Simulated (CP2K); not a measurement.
**CH3 (methyl radical): UMP2/cc-pVTZ**

Aim: the vertical doublet–quartet gap of CH3 (methyl radical) at UMP2/cc-pVTZ, from 2 runs. 

The results are computed with CP2K 2026.2.

**What is known from experiment.**

The values concern the free radical, except for two hyperfine splittings taken in condensed surroundings.

The adiabatic ionisation energy from ZEKE photoelectron spectroscopy of the gas-phase radical is 9.8380 ± 0.0004 eV, as compiled in [4]. Other reference works give 9.843 eV [5] and 9.84 eV [6] for the first ionisation energy.

The compiled electron affinity is 0.08 ± 0.03 eV [1]. Photoelectron imaging at 3.5 eV of a fragment from photodissociated pyruvate anions gave an adiabatic value of about 0.1 eV; the fragment was identified as CH₃⁻ with the help of a molecular dynamics simulation [2]. This is a consistency check rather than a finer measurement.

The compiled enthalpy of formation at 298 K is 145.7 kJ/mol [7] or 146.7 kJ/mol [8], and a standard value of 145.7 kJ/mol also appears in [9]. At 0 K it is 150.0 kJ/mol [8], the more direct counterpart of a calculation without thermal terms. At 298.16 K the gas has a compiled heat capacity Cp of 9.25 cal/(mol K) and an entropy of 46.38 cal/(mol K) [3].

The compiled H₂C–H dissociation energy is 462 kJ/mol [5], which matches a bond enthalpy near 298 K. A static well depth lies higher by roughly 30 kJ/mol, mainly because the radical loses zero-point energy when the bond breaks.

The radical is planar, with H–C–H angles of 120° [11]. Compiled C–H lengths are 1.074 Å [5], 1.079 Å [11] and 1.091 Å [10]. The last is unusually long against the accepted length of about 1.08 Å, and the other two are not a test at the level of a few thousandths of an ångström.

The isotropic ¹³C coupling, measured by EPR in liquid solution, is 3.85 mT as compiled in [13]. Out-of-plane vibration mixes carbon s character into the singly occupied orbital, so a calculation at the fixed planar geometry should fall below this value.

For CD₃, made by 248 nm photolysis of CD₃CN in a frozen ionic liquid at 50 K, the line separation is 3.3 G, against a quoted literature value of 3.4 G; the lines overlap the signal of another radical [12]. A calculated proton coupling must be divided by about 6.5 before its magnitude is compared.

Sources

[1] a printed reference work, on electron affinities of molecules and radicals
[2] "Photochemistry of the pyruvate anion produces CO2, CO, CH3–, CH3, and a low energy electron" (2022, doi:10.1038/s41467-022-28582-4)
[3] a printed reference work, on ab initio thermochemistry of hydrogen abstraction reactions
[4] a printed reference work, on photoelectron spectroscopy and thermochemistry of reactive organic molecules
[5] a printed reference work, on structure and properties of AH3 type molecules
[6] a printed reference work, on gas-phase proton affinities and ionisation energies
[7] a printed reference work, on hydrocarbon photochemistry in outer planet atmospheres
[8] a printed reference work, on gas-phase enthalpies of formation of atmospheric species
[9] a printed reference work, on standard thermodynamic properties of chemical substances
[10] a printed reference work, on fitting interatomic potentials for hydrocarbons
[11] a printed reference work, on INDO calculated versus experimental small molecule geometries
[12] "EPR Study of Radicals in Irradiated Ionic Liquids and Implications for the Radiation Stability of Ionic Liquid-Based Extraction Systems" (2007, arXiv:physics/0703027)
[13] a printed reference work, on EPR hyperfine couplings of sigma-type organic radicals

This is context; the session makes no direct comparison.

**1. The molecule**

CH3 has 4 atoms, charge 0, and is taken as a doublet. SMILES: `[CH3]`. The shape is that of a PBE0-D4/def2-TZVP optimisation.

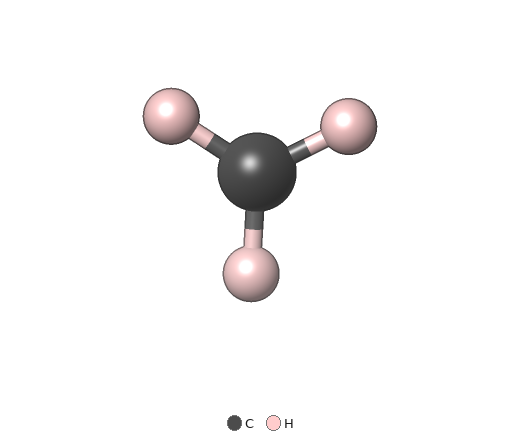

Viewed from a chosen angle; carbon dark grey, hydrogen pink.

**2. The energy at UMP2/cc-pVTZ**

File qs.inp:

```
&global
 project_name qs
 run_type ENERGY
 print_level MEDIUM
&end global

&force_eval
 method Quickstep
 &dft
  basis_set_file_name ./cc_pvtz.basis
  potential_file_name POTENTIAL
  multiplicity 2
  unrestricted_kohn_sham T
  &qs
   method GAPW
   eps_default 1.0E-10
  &end qs
  &mgrid
   cutoff 280
   rel_cutoff 50
   ngrids 4
  &end mgrid
  &poisson
   periodic NONE
   poisson_solver MULTIPOLE
  &end poisson
  &scf
   scf_guess ATOMIC
   eps_scf 1.0E-06
   max_scf 40
   &ot
    minimizer DIIS
    preconditioner FULL_ALL
   &end ot
   &outer_scf
    eps_scf 1.0E-06
    max_scf 5
   &end outer_scf
  &end scf
  &xc
   &xc_functional NONE
   &end xc_functional
   &hf
    fraction 1
    &screening
     eps_schwarz 1.0E-10
    &end screening
    &memory
     max_memory 1050
    &end memory
   &end hf
   &wf_correlation
    &mp2
     method DIRECT_CANONICAL
    &end mp2
    memory 900
   &end wf_correlation
  &end xc
  &print
   &moments
    periodic F
    reference COM
    max_moment 1
   &end moments
   &mo_cubes
    nlumo 3
    nhomo -1
    write_cube F
   &end mo_cubes
   &lowdin ON
   &end lowdin
   &hirshfeld OFF
   &end hirshfeld
  &end print
 &end dft
 &subsys
  &cell
   abc 8.7 8.6 8.2
   periodic NONE
  &end cell
  &coord
   C      0.000000     0.000000     0.000000
   H      0.091200     0.901900     0.587200
   H     -0.883200    -0.167600    -0.598700
   H      0.792000    -0.734300     0.011400
  &end coord
  &topology
   &center_coordinates
   &end center_coordinates
  &end topology
  &kind C
   basis_set cc-pVTZ
   potential ALL
   lebedev_grid 194
   radial_grid 100
  &end kind
  &kind H
   basis_set cc-pVTZ
   potential ALL
   lebedev_grid 194
   radial_grid 100
  &end kind
 &end subsys
&end force_eval
```

On the command line:

```console
OMP_NUM_THREADS=1 cp2k.psmp -i qs.inp -o qs.out
```

The log of the run:

```text
CP2K| version string:                                       CP2K version 2026.2
[...]
 GLOBAL| Method name                                                        CP2K
[...]
 GLOBAL| Run type                                                         ENERGY
[...]
 DFT| Spin unrestricted (spin-polarized) Kohn-Sham calculation               UKS
 DFT| Multiplicity                                                             2
[...]
 DFT| Charge                                                                   0
[...]
 QS| Method:                                                                GAPW
[...]
 QS| Density cutoff [a.u.]:                                                140.0
[...]
 QS| Relative density cutoff [a.u.]:                                        25.0
[...]
                             - Atoms:                                          4
[...]
                             - Spherical basis functions:                     72
[...]
 Number of electrons:                                                          5
[...]
     1 OT DIIS     0.15E+00    2.6     0.07063601       -38.5725242170 -3.86E+01
[...]
    18 OT DIIS     0.15E+00    0.4     0.00000062       -39.5774451458 -5.24E-10
  *** SCF run converged in    18 steps ***
[...]
  Overlap energy of the core charge distribution:               0.00000339921632
  Self energy of the core charge distribution:                -33.34416849565939
  Core Hamiltonian energy:                                     -5.90262759497494
  Hartree energy:                                              13.72210314963088
  Exchange-correlation energy:                                  0.00000000000000
  Hartree-Fock Exchange energy:                                -6.22694982702333
[...]
                     Mulliken Population Analysis
 #  Atom  Element  Kind  Atomic population (alpha,beta) Net charge  Spin moment
       1     C        1         3.783224     2.584122    -0.367346     1.199103
       2     H        2         0.405558     0.471915     0.122527    -0.066357
       3     H        2         0.405572     0.471937     0.122490    -0.066365
       4     H        2         0.405645     0.472026     0.122329    -0.066381
 # Total charge and spin        5.000000     4.000000     0.000000     1.000000
[...]
  Dipole moment [Debye]
    X= -0.1453135E-03 Y=  0.3297797E-03 Z= -0.6645227E-04  Total=      0.0003665
[...]
 WARNING : did not converge in ot_eigensolver
 number of iterations          299  exceeded maximum
 current gradient / target gradient   3.4235384177062331E-004  /    1.0000000000000001E-005
[...]
 WARNING : did not converge in ot_eigensolver
 number of iterations          299  exceeded maximum
 current gradient / target gradient   3.7100831094200048E-004  /    1.0000000000000001E-005
[...]
 HOMO - LUMO gap [eV] :   18.702894
[...]
 ENERGY| Total FORCE_EVAL ( QS ) energy [hartree]            -39.750673885553510
[...]
```

Wall time 18 s (1 thread of Arm Neoverse V1, shared host); peak memory 0.43 GiB.

**3. The quartet**

File run.inp:

```
&GLOBAL
  PROJECT run
  RUN_TYPE ENERGY
  PRINT_LEVEL MEDIUM
&END GLOBAL

&FORCE_EVAL
  METHOD QS
  &DFT
    BASIS_SET_FILE_NAME ./cc_pvtz.basis
    POTENTIAL_FILE_NAME POTENTIAL
    MULTIPLICITY 4
    UKS T
    &QS
      METHOD GAPW
      EPS_DEFAULT 1.0E-10
    &END QS
    ! real-space grids
    &MGRID
      CUTOFF 280
      REL_CUTOFF 50
      NGRIDS 4
    &END MGRID
    ! cluster boundary conditions
    &POISSON
      PERIODIC NONE
      POISSON_SOLVER MULTIPOLE
    &END POISSON
    ! SCF settings
    &SCF
      SCF_GUESS ATOMIC
      EPS_SCF 1.0E-06
      MAX_SCF 30
      &OT
        MINIMIZER DIIS
        PRECONDITIONER FULL_ALL
      &END OT
      &OUTER_SCF
        EPS_SCF 1.0E-06
        MAX_SCF 10
      &END OUTER_SCF
    &END SCF
    ! functional
    &XC
      &XC_FUNCTIONAL NONE
      &END XC_FUNCTIONAL
      ! exact exchange
      &HF
        FRACTION 1
        &SCREENING
          EPS_SCHWARZ 1.0E-10
        &END SCREENING
        &MEMORY
          MAX_MEMORY 1050
        &END MEMORY
      &END HF
      &WF_CORRELATION
        &MP2
          METHOD DIRECT_CANONICAL
        &END MP2
        MEMORY 900
      &END WF_CORRELATION
    &END XC
    ! extra output
    &PRINT
      &MOMENTS
        PERIODIC F
        REFERENCE COM
        MAX_MOMENT 1
      &END MOMENTS
      &MO_CUBES
        NLUMO 5
        NHOMO -1
        WRITE_CUBE F
      &END MO_CUBES
      &LOWDIN ON
      &END LOWDIN
      &HIRSHFELD OFF
      &END HIRSHFELD
      &MO_MOLDEN ON
        NDIGITS 8
        NLUMO 5
      &END MO_MOLDEN
    &END PRINT
  &END DFT
  &SUBSYS
    &CELL
      ABC 8.7 8.6 8.2
      PERIODIC NONE
    &END CELL
    &COORD
      C      4.395600     4.216200     4.105750
      H      4.486800     5.118100     4.692950
      H      3.512400     4.048600     3.507050
      H      5.187600     3.481900     4.117150
    &END COORD
    &KIND C
      BASIS_SET cc-pVTZ
      POTENTIAL ALL
      LEBEDEV_GRID 194
      RADIAL_GRID 100
    &END KIND
    &KIND H
      BASIS_SET cc-pVTZ
      POTENTIAL ALL
      LEBEDEV_GRID 194
      RADIAL_GRID 100
    &END KIND
  &END SUBSYS
&END FORCE_EVAL
```

On the command line:

```console
OMP_NUM_THREADS=1 cp2k.psmp -i run.inp -o run.out
```

The log of the run:

```text
CP2K| version string:                                       CP2K version 2026.2
[...]
 GLOBAL| Method name                                                        CP2K
[...]
 GLOBAL| Run type                                                         ENERGY
[...]
 DFT| Spin unrestricted (spin-polarized) Kohn-Sham calculation               UKS
 DFT| Multiplicity                                                             4
[...]
 DFT| Charge                                                                   0
[...]
 QS| Method:                                                                GAPW
[...]
 QS| Density cutoff [a.u.]:                                                140.0
[...]
 QS| Relative density cutoff [a.u.]:                                        25.0
[...]
                             - Atoms:                                          4
[...]
                             - Spherical basis functions:                     72
[...]
 Number of electrons:                                                          6
[...]
     1 OT DIIS     0.15E+00    2.4     0.08177209       -37.9530972639 -3.80E+01
[...]
    30 OT DIIS     0.15E+00    0.4     0.00000082       -39.1853137621 -1.90E-10
  *** SCF run converged in    30 steps ***
[...]
  Overlap energy of the core charge distribution:               0.00000339921632
  Self energy of the core charge distribution:                -33.34416849565939
  Core Hamiltonian energy:                                     -5.83584420562078
  Hartree energy:                                              13.94507306270588
  Exchange-correlation energy:                                  0.00000000000000
  Hartree-Fock Exchange energy:                                -6.15982291848131
[...]
 WARNING : did not converge in ot_eigensolver
 number of iterations          299  exceeded maximum
 current gradient / target gradient   2.0775738578867540E-004  /    1.0000000000000001E-005
[...]
 WARNING : did not converge in ot_eigensolver
 number of iterations          299  exceeded maximum
 current gradient / target gradient   1.1768530006565354E-003  /    1.0000000000000001E-005
[...]
                     Mulliken Population Analysis
 #  Atom  Element  Kind  Atomic population (alpha,beta) Net charge  Spin moment
       1     C        1         3.367378     2.180138     0.452484     1.187239
       2     H        2         0.526565     0.398161     0.075275     0.128404
       3     H        2         0.526217     0.398080     0.075703     0.128137
       4     H        2         1.579841     0.023621    -0.603462     1.556219
 # Total charge and spin        6.000000     3.000000     0.000000     3.000000
[...]
  Dipole moment [Debye]
    X= -0.2488101E+01 Y=  0.2307312E+01 Z= -0.3632806E-01  Total=      3.3934724
[...]
 WARNING : did not converge in ot_eigensolver
 number of iterations          299  exceeded maximum
 current gradient / target gradient   2.0775738557865487E-004  /    1.0000000000000001E-005
[...]
 WARNING : did not converge in ot_eigensolver
 number of iterations          299  exceeded maximum
 current gradient / target gradient   1.1768530014283133E-003  /    1.0000000000000001E-005
[...]
 HOMO - LUMO gap [eV] :   13.377468
[...]
 ENERGY| Total FORCE_EVAL ( QS ) energy [hartree]            -39.333200384218728
[...]
```

It took 26 s on 1 thread of Arm Neoverse V1, shared host; peak memory 0.43 GiB.

**4. Outcome**

Level: UMP2/cc-pVTZ.

| quantity | value |
| --- | --- |
| doublet: total energy | -39.75067 Eh |
| doublet: dipole moment (of the density that the program reports) | 0.00 D |
| doublet: HOMO energy (Hartree–Fock orbitals) (highest over α and β) | -10.46 eV |
| doublet: LUMO energy (Hartree–Fock orbitals) (lowest over α and β) | 3.33 eV |
| doublet: correlation energy | -173.2 mEh |
| doublet: ⟨S²⟩ of the reference determinant | 0.762 |
| quartet: total energy | -39.33320 Eh |
| quartet: dipole moment (of the density that the program reports) | 3.39 D |
| quartet: HOMO energy (Hartree–Fock orbitals) (highest over α and β) | -3.63 eV |
| quartet: correlation energy | -147.9 mEh |
| quartet: ⟨S²⟩ of the reference determinant | 3.759 |
| vertical energy of the quartet above the doublet | 11.360 eV |

**Reading.** At this shape the quartet lies 11.36 eV (1096 kJ/mol) above the doublet.
